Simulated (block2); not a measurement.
**CHF3 (trifluoromethane): DMRG/STO-6G**

What is the energy change on altering one bond length of CHF3 (trifluoromethane) at DMRG/STO-6G? The job is set up through a Python script.

Program for the calculation: block2 0.5.4.

5 further runs of the same task are left out: 3 that didn't finish, 2 set aside as unsound or not needed.

**Experimental background.**

Trifluoromethane (CHF₃), free molecule: measured properties

The values refer to the CHF₃ molecule in the gas, except for one set of distances and angles taken in the dense fluid. The rotational constant perpendicular to the symmetry axis is 10348.74 MHz, from a compilation of rotational spectroscopy [11]. Reference works give the electric dipole moment as 1.651 D [10], 1.65 D [9] and 5.51 × 10⁻³⁰ C m [8], which are the same value within rounding.

For the geometry, an earlier gas-phase electron diffraction experiment, quoted in a later paper, gave C–F = 1.3284 ± 0.0031 Å, H–C = 1.091 ± 0.014 Å and an F–C–F angle of 108.58 ± 0.44° [6]. A compiled value of that angle is 108.6° [7].

The later paper itself combined neutron and hard X-ray diffraction on the fluid around its critical point, at tens of bar and between about 25 and 60 °C. It found C–F = 1.327 Å and H–C = 1.088 Å, with nonbonded distances of 2.153 Å for F···F and 1.995 Å for H···F [6]. Both bond lengths agree with the electron diffraction results within the uncertainties of the latter. The angles in the fluid, F–C–F = 108.4° and H–C–F = 111.0°, were not refined directly but derived from the maxima of the distance distributions [6]. The H–C–F angle is about half a degree wider than exact threefold symmetry would allow with that F–C–F angle, so the two are better not imposed together on a rigid model.

The compiled first ionisation energy is 13.86 eV [1]. X-ray photoelectron spectroscopy of the free molecule gives core-level binding energies of 299.1 ± 0.2 eV for C 1s, from work of 1970, and 694.1 ± 0.2 eV for F 1s [5]. The mean static polarisability, obtained from the dielectric constant, is 3.97 × 10⁻⁴⁰ C² m² J⁻¹ [8]; it includes the vibrational (atomic) contribution and is therefore larger than a purely electronic polarisability.

Two compiled standard enthalpies of formation of the gas, −697.51 kJ/mol [2] and −695.4 kJ/mol [4], differ by 2.1 kJ/mol. The CF₃ deformation ν₃ is listed at 697 cm⁻¹ [12], an old value but close to the modern one of roughly 700 cm⁻¹.

The remaining values are doubtful. An older compiled heat of formation, −164.5 kcal/mol [3], is some 7 to 9 kJ/mol less negative than the two above. The atomisation enthalpy from the same work, 444.6 kcal/mol [3], is tied to that heat of formation and is therefore likely to be about 2 kcal/mol too small. Zero-point energy, roughly 16 kcal/mol in this molecule, also lowers the atomisation enthalpy relative to a static electronic calculation. The C–F stretching mode ν₂ is listed at 1117 cm⁻¹ [12], an old value well below the modern one of roughly 1140 cm⁻¹, and is a poor reference for a computed frequency.

Sources

[1] a printed reference work, on gas-phase proton affinities and ionisation energies
[2] a printed reference work, on standard thermodynamic data of inorganic and organic substances
[3] a printed reference work, on atomization energies and formation heats of organic molecules
[4] a printed reference work, on standard thermodynamic properties of carbon compounds
[5] a printed reference work, on core-level binding energies of small gas molecules
[6] "The structure of fluid trifluoromethane and methylfluoride" (2000, arXiv:cond-mat/0006157)
[7] a printed reference work, on bond angles and electron pair repulsion in molecules
[8] a printed reference work, on molecular polarisabilities and hyperpolarisabilities of small molecules
[9] a printed reference work, on gas-phase electric dipole moments of small molecules
[10] a printed reference work, on electric dipole moments of small molecules
[11] a printed reference work, on rotational energy levels of symmetric rotor molecules
[12] a printed reference work, on photoelectron spectra of fluoromethanes and halogenated ethane

This is context; the session makes no direct comparison.

### 1 Starting point

CHF3 has 5 atoms, charge 0, and is taken as a singlet. As SMILES, `FC(F)F`. The coordinates come from a PBE0-D4/def2-TZVP relaxation.

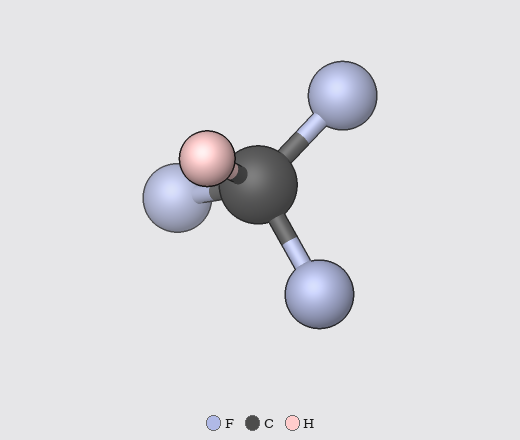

The structure, seen from a chosen angle (fluorine light blue, carbon dark grey, hydrogen pink).

### 2 A single-point energy at DMRG/STO-6G

dmrg.py

```python
import numpy as np
from pyscf import cc, dft, gto, mcscf, mp, scf
from pyblock2._pyscf.ao2mo import integrals as itg
from pyblock2.driver.core import DMRGDriver, SymmetryTypes
from scipy.stats import linregress

geom = """
F     -0.668650    -0.329700     1.079190
C      0.019500     0.056360     0.006820
F      1.047350    -0.773770    -0.157470
F     -0.772570    -0.035090    -1.059420
H      0.374370     1.082210     0.130870
"""
mol = gto.M(
    atom=geom,
    basis="sto-6g",
    verbose=3,
)
print("nao: %d" % (mol.nao))
mf = scf.RHF(mol)
mf.conv_tol = 1e-10
mf.max_cycle = 200
mf.kernel()
if not mf.converged:
    mf = mf.newton().run(mf.mo_coeff, mf.mo_occ)
print(f"SCF energy: {mf.e_tot:.10f}")
ref = mf
pt = mp.MP2(ref, frozen=4).run()
mycc = cc.CCSD(ref, frozen=4)
mycc.max_cycle = 150
mycc.kernel()
print("E(MP2): %.10f" % (pt.e_tot))
if mycc.converged:
    print("E(CCSD): %.10f" % (mycc.e_tot))
    print("CCSD(T) total energy: %.10f" % (mycc.e_tot + mycc.ccsd_t()))
    print(f"T1: {mycc.get_t1_diagnostic():.4f}")
ks = dft.RKS(mol, xc="m062x").set(conv_tol=1e-9, verbose=3).run()
if ks.converged:
    print("E(M06-2X): %.8f" % (ks.e_tot))
ks = dft.RKS(mol, xc="tpss").set(conv_tol=1e-9, verbose=3).run()
if ks.converged:
    print(f"E(TPSS): {ks.e_tot:.8f}")
ks = dft.RKS(mol, xc="revpbe").set(conv_tol=1e-9, verbose=3).run()
if ks.converged:
    print(f"E(revPBE): {ks.e_tot:.8f}")
ks = dft.RKS(mol, xc="tpssh").set(conv_tol=1e-9, verbose=3).run()
if ks.converged:
    print("E(TPSSh): %.8f" % (ks.e_tot))
ks = dft.RKS(mol, xc="pbe").set(conv_tol=1e-9, verbose=3).run()
if ks.converged:
    print("E(PBE): %.8f" % (ks.e_tot))
occ_no, mo = mcscf.addons.make_natural_orbitals(mp.MP2(mf, frozen=4).run())
mf.mo_coeff = mo
ncas, n_elec, spin, ecore, h1e, g2e, orb_sym = itg.get_rhf_integrals(mf, ncore=4, ncas=17, pg_symm=False, g2e_symm=1)
driver = DMRGDriver(scratch="./tmp", symm_type=SymmetryTypes.SU2, stack_mem=1500 << 20, n_threads=1)
idx = driver.orbital_reordering(h1e, g2e, method="gaopt")
print("orbital order:", idx.tolist())
h1e = h1e[np.ix_(idx, idx)]
g2e = g2e[np.ix_(idx, idx, idx, idx)]
orb_sym = np.array(orb_sym)[idx]
driver.initialize_system(n_sites=ncas, n_elec=n_elec, spin=spin, orb_sym=orb_sym)
mpo = driver.get_qc_mpo(h1e=h1e, g2e=g2e, ecore=ecore, iprint=0)
occs = np.array([1.8] * 13 + [0.2] * 4)[idx]
ket = driver.get_random_mps(tag="GS", bond_dim=150, nroots=1, occs=occs)
bond_dims = [150] * 2 + [225] * 4 + [300] * 3
noises = [0.0001] * 2 + [0.0001] * 4 + [1e-05] * 3 + [0]
thrds = [1e-07] * 9
e = driver.dmrg(mpo, ket, n_sweeps=15, tol=1e-07, bond_dims=bond_dims, noises=noises, thrds=thrds, iprint=2)
ms, dws, es = driver.get_dmrg_results()
print("DW: %.3e" % (dws[-1]))
print("total energy: %.10f" % (e))
dm1 = driver.get_1pdm(ket)
print("occupation numbers:", np.round(np.linalg.eigvalsh(dm1)[::-1], 5).tolist())
c_act = mf.mo_coeff[:, 4:21][:, idx]
dm_ao = c_act @ dm1 @ c_act.T + 2 * mf.mo_coeff[:, :4] @ mf.mo_coeff[:, :4].T
print("dipole / D:", np.round(scf.hf.dip_moment(mol, dm_ao, verbose=0), 4).tolist())
print("max block entropy: %.4f" % (max(driver.get_bipartite_entanglement(ket))))
ket = driver.adjust_mps(ket, dot=2)[0]
back = [270, 225, 180, 135]
driver.dmrg(mpo, ket, n_sweeps=4 * len(back), tol=0, bond_dims=[m for m in back for _ in range(4)], noises=[0] * (4 * len(back)), thrds=[1e-9] * (4 * len(back)), iprint=1)
ms, dws, es = driver.get_dmrg_results()
ms, dws, es = ms[3::4], dws[3::4], np.array(es)[3::4, 0]
fit = linregress(dws, es)
print("M values:", np.round(ms, 1).tolist())
print("discarded weights:", np.round(dws, 12).tolist())
print("energies at each M:", np.round(es, 9).tolist())
print("E(DW -> 0): %.8f" % (fit.intercept))
print("error estimate: %.3e" % (abs(fit.intercept - es.min()) / 5))
```

On the command line:

```
$ python dmrg.py
```

Log:

```text
nao: 21
[... 94 lines left out ...]
 --> Site =    1-   2 .. Mmps =   10 Ndav =   1 E =   -335.3671486197 Error = 0.00e+00 FLOPS = 1.36e+09 Tdav = 0.00 T = 0.06
[... 61 lines left out ...]
 --> Site =   13-  14 .. Mmps =  225 Ndav =   1 E =   -335.3675214531 Error = 8.80e-20 FLOPS = 2.16e+09 Tdav = 0.01 T = 0.25
[... 70 lines left out ...]
 <-- Site =    6-   7 .. Mmps =  300 Ndav =   3 E =   -335.3675492757 Error = 9.57e-07 FLOPS = 4.43e+09 Tdav = 4.59 T = 7.52
[... 70 lines left out ...]
 --> Site =    5-   6 .. Mmps =  300 Ndav =   4 E =   -335.3675480341 Error = 4.86e-07 FLOPS = 4.40e+09 Tdav = 4.12 T = 5.20
[... 54 lines left out ...]
 --> Site =   10-  11 .. Mmps =  260 Ndav =   2 E =   -335.3675459346 Error = 1.18e-19 FLOPS = 4.18e+09 Tdav = 0.47 T = 1.75
 --> Site =   11-  12 .. Mmps =  221 Ndav =   2 E =   -335.3675459367 Error = 1.03e-19 FLOPS = 3.85e+09 Tdav = 0.14 T = 0.84
 --> Site =   12-  13 .. Mmps =  156 Ndav =   1 E =   -335.3675459367 Error = 8.51e-20 FLOPS = 3.34e+09 Tdav = 0.02 T = 0.35
 --> Site =   13-  14 .. Mmps =   96 Ndav =   1 E =   -335.3675459367 Error = 7.56e-20 FLOPS = 2.08e+09 Tdav = 0.00 T = 0.14
 --> Site =   14-  15 .. Mmps =   50 Ndav =   1 E =   -335.3675459367 Error = 1.60e-20 FLOPS = 1.11e+09 Tdav = 0.00 T = 0.05
 --> Site =   15-  16 .. Mmps =   19 Ndav =   1 E =   -335.3675459367 Error = 7.67e-21 FLOPS = 2.67e+08 Tdav = 0.00 T = 0.01
[... 11 lines left out ...]
dipole / D: [0.2868, 0.8288, 0.1003]
[... 35 lines left out ...]
Sweep =   11 | Direction =  forward | Bond dimension =  180 | Noise =  0.00e+00 | Dav threshold =  1.00e-09
Time elapsed =    320.258 | E =    -335.3675087427 | DE = 7.09e-08 | DW = 4.35756e-06

Sweep =   12 | Direction = backward | Bond dimension =  135 | Noise =  0.00e+00 | Dav threshold =  1.00e-09
Time elapsed =    332.406 | E =    -335.3674967541 | DE = 1.20e-05 | DW = 1.57543e-05

Sweep =   13 | Direction =  forward | Bond dimension =  135 | Noise =  0.00e+00 | Dav threshold =  1.00e-09
Time elapsed =    342.440 | E =    -335.3674338301 | DE = 6.29e-05 | DW = 1.14441e-05

Sweep =   14 | Direction = backward | Bond dimension =  135 | Noise =  0.00e+00 | Dav threshold =  1.00e-09
Time elapsed =    351.909 | E =    -335.3674321134 | DE = 1.72e-06 | DW = 1.03482e-05

Sweep =   15 | Direction =  forward | Bond dimension =  135 | Noise =  0.00e+00 | Dav threshold =  1.00e-09
Time elapsed =    361.623 | E =    -335.3674320918 | DE = 2.17e-08 | DW = 1.03071e-05

M values: [270, 225, 180, 135]
discarded weights: [1.38224e-06, 2.355133e-06, 4.357558e-06, 1.0307065e-05]
energies at each M: [-335.36754729, -335.367536427, -335.367508743, -335.367432092]
E(DW -> 0): -335.36756588
error estimate: 3.718e-06
```

It took 13 min on 1 thread of Arm Neoverse V1, shared host; peak memory 1.1 GiB.

### 3 The distorted shape: the energy at DMRG/STO-6G

job.py

```python
import numpy as np
from pyscf import cc, dft, gto, mcscf, mp, scf
from pyblock2._pyscf.ao2mo import integrals as itg
from pyblock2.driver.core import DMRGDriver, SymmetryTypes

mol = gto.M(atom="""
F
C 1 1.331379
F 2 1.331384 1 108.51936
F 2 1.331392 1 108.51995 3 117.74182
H 2 2.4036 1 110.40751 3 -121.13036
""", basis="sto-6g", verbose=4)
print("nao                      = %d" % (mol.nao))
mf = scf.RHF(mol)
mf.conv_tol = 1e-10
mf.max_cycle = 200
mf.kernel()
if not mf.converged:
    mf = mf.newton().run(mf.mo_coeff, mf.mo_occ)
print(f"reference energy         = {mf.e_tot:.10f}")
ref = mf
pt = mp.MP2(ref, frozen=4).run()
mycc = cc.CCSD(ref, frozen=4)
mycc.max_cycle = 150
mycc.kernel()
print(f"E(MP2)                   = {pt.e_tot:.10f}")
if mycc.converged:
    print(f"CCSD total energy        = {mycc.e_tot:.10f}")
    print(f"E(CCSD(T))               = {mycc.e_tot + mycc.ccsd_t():.10f}")
    print("T1                       = %.4f" % (mycc.get_t1_diagnostic()))
ks = dft.RKS(mol, xc="m062x").set(conv_tol=1e-9, verbose=3).run()
if ks.converged:
    print(f"E(M06-2X)                = {ks.e_tot:.8f}")
ks = dft.RKS(mol, xc="tpss").set(conv_tol=1e-9, verbose=3).run()
if ks.converged:
    print("E(TPSS)                  = %.8f" % (ks.e_tot))
ks = dft.RKS(mol, xc="revpbe").set(conv_tol=1e-9, verbose=3).run()
if ks.converged:
    print("E(revPBE)                = %.8f" % (ks.e_tot))
ks = dft.RKS(mol, xc="tpssh").set(conv_tol=1e-9, verbose=3).run()
if ks.converged:
    print(f"E(TPSSh)                 = {ks.e_tot:.8f}")
ks = dft.RKS(mol, xc="pbe").set(conv_tol=1e-9, verbose=3).run()
if ks.converged:
    print(f"E(PBE)                   = {ks.e_tot:.8f}")
occ_no, mo = mcscf.addons.make_natural_orbitals(mp.MP2(mf, frozen=4).run())
mf.mo_coeff = mo
ncas, n_elec, spin, ecore, h1e, g2e, orb_sym = itg.get_rhf_integrals(mf, ncore=4, ncas=17, pg_symm=False, g2e_symm=1)
dmrg = DMRGDriver(scratch="./tmp", symm_type=SymmetryTypes.SU2, stack_mem=1500 << 20, n_threads=1)
idx = dmrg.orbital_reordering(h1e, g2e, method="gaopt")
print("orbital order:", idx.tolist())
h1e = h1e[np.ix_(idx, idx)]
g2e = g2e[np.ix_(idx, idx, idx, idx)]
orb_sym = np.array(orb_sym)[idx]
dmrg.initialize_system(n_sites=ncas, n_elec=n_elec, spin=spin, orb_sym=orb_sym)
mpo = dmrg.get_qc_mpo(h1e=h1e, g2e=g2e, ecore=ecore, iprint=0)
occs = np.array([1.8] * 13 + [0.2] * 4)[idx]
psi = dmrg.get_random_mps(tag="GS", bond_dim=75, nroots=1, occs=occs)
bond_dims = [75] * 4 + [112] * 2 + [150] * 4
noises = [0.0001] * 4 + [0.0001] * 2 + [1e-05] * 4 + [0]
thrds = [1e-08] * 10
e = dmrg.dmrg(mpo, psi, n_sweeps=16, tol=1e-07, bond_dims=bond_dims, noises=noises, thrds=thrds, iprint=1)
ms, dws, es = dmrg.get_dmrg_results()
print("max discarded weight     = %.3e" % (dws[-1]))
print(f"total energy             = {e:.10f}")
dm1 = dmrg.get_1pdm(psi)
print("NOONs                    =", np.round(np.linalg.eigvalsh(dm1)[::-1], 5).tolist())
c_act = mf.mo_coeff[:, 4:21][:, idx]
dm_ao = c_act @ dm1 @ c_act.T + 2 * mf.mo_coeff[:, :4] @ mf.mo_coeff[:, :4].T
print("dipole moment (debye)    =", np.round(scf.hf.dip_moment(mol, dm_ao, verbose=0), 4).tolist())
print(f"largest bipartite entropy = {max(dmrg.get_bipartite_entanglement(psi)):.4f}")
```

On the command line:

```
$ python job.py
```

Log:

```text
[INPUT] verbose = 4
[... 61 lines left out ...]
converged SCF energy = -334.960982398187
reference energy         = -334.9609823982
[... 22 lines left out ...]
Init t2, MP2 energy = -335.139379900329  E_corr(MP2) -0.178397502142112
[... 13 lines left out ...]
CCSD converged
[... 2 lines left out ...]
CCSD total energy        = -335.2076361407
[... 12 lines left out ...]
converged SCF energy = -336.269924970653
[... 10 lines left out ...]
converged SCF energy = -336.451460599702
[... 10 lines left out ...]
converged SCF energy = -336.313754705395
[... 10 lines left out ...]
converged SCF energy = -336.421208956557
[... 10 lines left out ...]
converged SCF energy = -336.06471752882
[... 33 lines left out ...]
Sweep =    7 | Direction = backward | Bond dimension =  150 | Noise =  1.00e-05 | Dav threshold =  1.00e-08
Time elapsed =     45.011 | E =    -335.2246661527 | DE = -1.18e-04 | DW = 2.43607e-05

Sweep =    8 | Direction =  forward | Bond dimension =  150 | Noise =  1.00e-05 | Dav threshold =  1.00e-08
Time elapsed =     56.169 | E =    -335.2246661534 | DE = -6.79e-10 | DW = 2.52320e-05

Sweep =    9 | Direction = backward | Bond dimension =  150 | Noise =  1.00e-05 | Dav threshold =  1.00e-08
Time elapsed =     67.066 | E =    -335.2246703959 | DE = -4.24e-06 | DW = 2.40385e-05

Sweep =   10 | Direction =  forward | Bond dimension =  150 | Noise =  0.00e+00 | Dav threshold =  1.00e-08
Time elapsed =     77.436 | E =    -335.2246703957 | DE = 2.01e-10 | DW = 2.39366e-05

max discarded weight     = 2.394e-05
total energy             = -335.2246703957
NOONs                    = [1.99949, 1.99949, 1.99942, 1.99532, 1.99454, 1.99454, 1.99106, 1.99106, 1.99041, 1.9818, 1.96634, 1.96633, 1.43669, 0.58137, 0.03963, 0.03625, 0.03624]
dipole moment (debye)    = [0.033, 0.0761, -0.046]
largest bipartite entropy = 0.6594
```

Wall time 1.7 min (1 thread of Arm Neoverse V1, shared host); peak memory 0.47 GiB.

### 4 What came out

At DMRG/STO-6G, 4 core orbitals frozen:

| quantity | value |
| --- | --- |
| run 1, DMRG/STO-6G: total energy | -335.36755 Eh |
| run 1, DMRG/STO-6G: dipole moment (of the density that the program reports) | 0.88 D |
| run 1, DMRG/STO-6G: T1 diagnostic of the CCSD step | 0.009 |
| distorted shape: total energy | -335.22467 Eh |
| distorted shape: dipole moment (of the density that the program reports) | 0.09 D |
| distorted shape: T1 diagnostic of the CCSD step | 0.009 |
| energy change with the C2–H5 bond stretched from 1.093 to 2.404 Å | 3.888 eV |

In words: With the C2–H5 bond stretched from 1.093 to 2.404 Å the energy rises by 3.89 eV (90 kcal/mol). The first shape isn't relaxed at this level, so the change isn't measured from a minimum. The minimal basis adds a large error of its own.
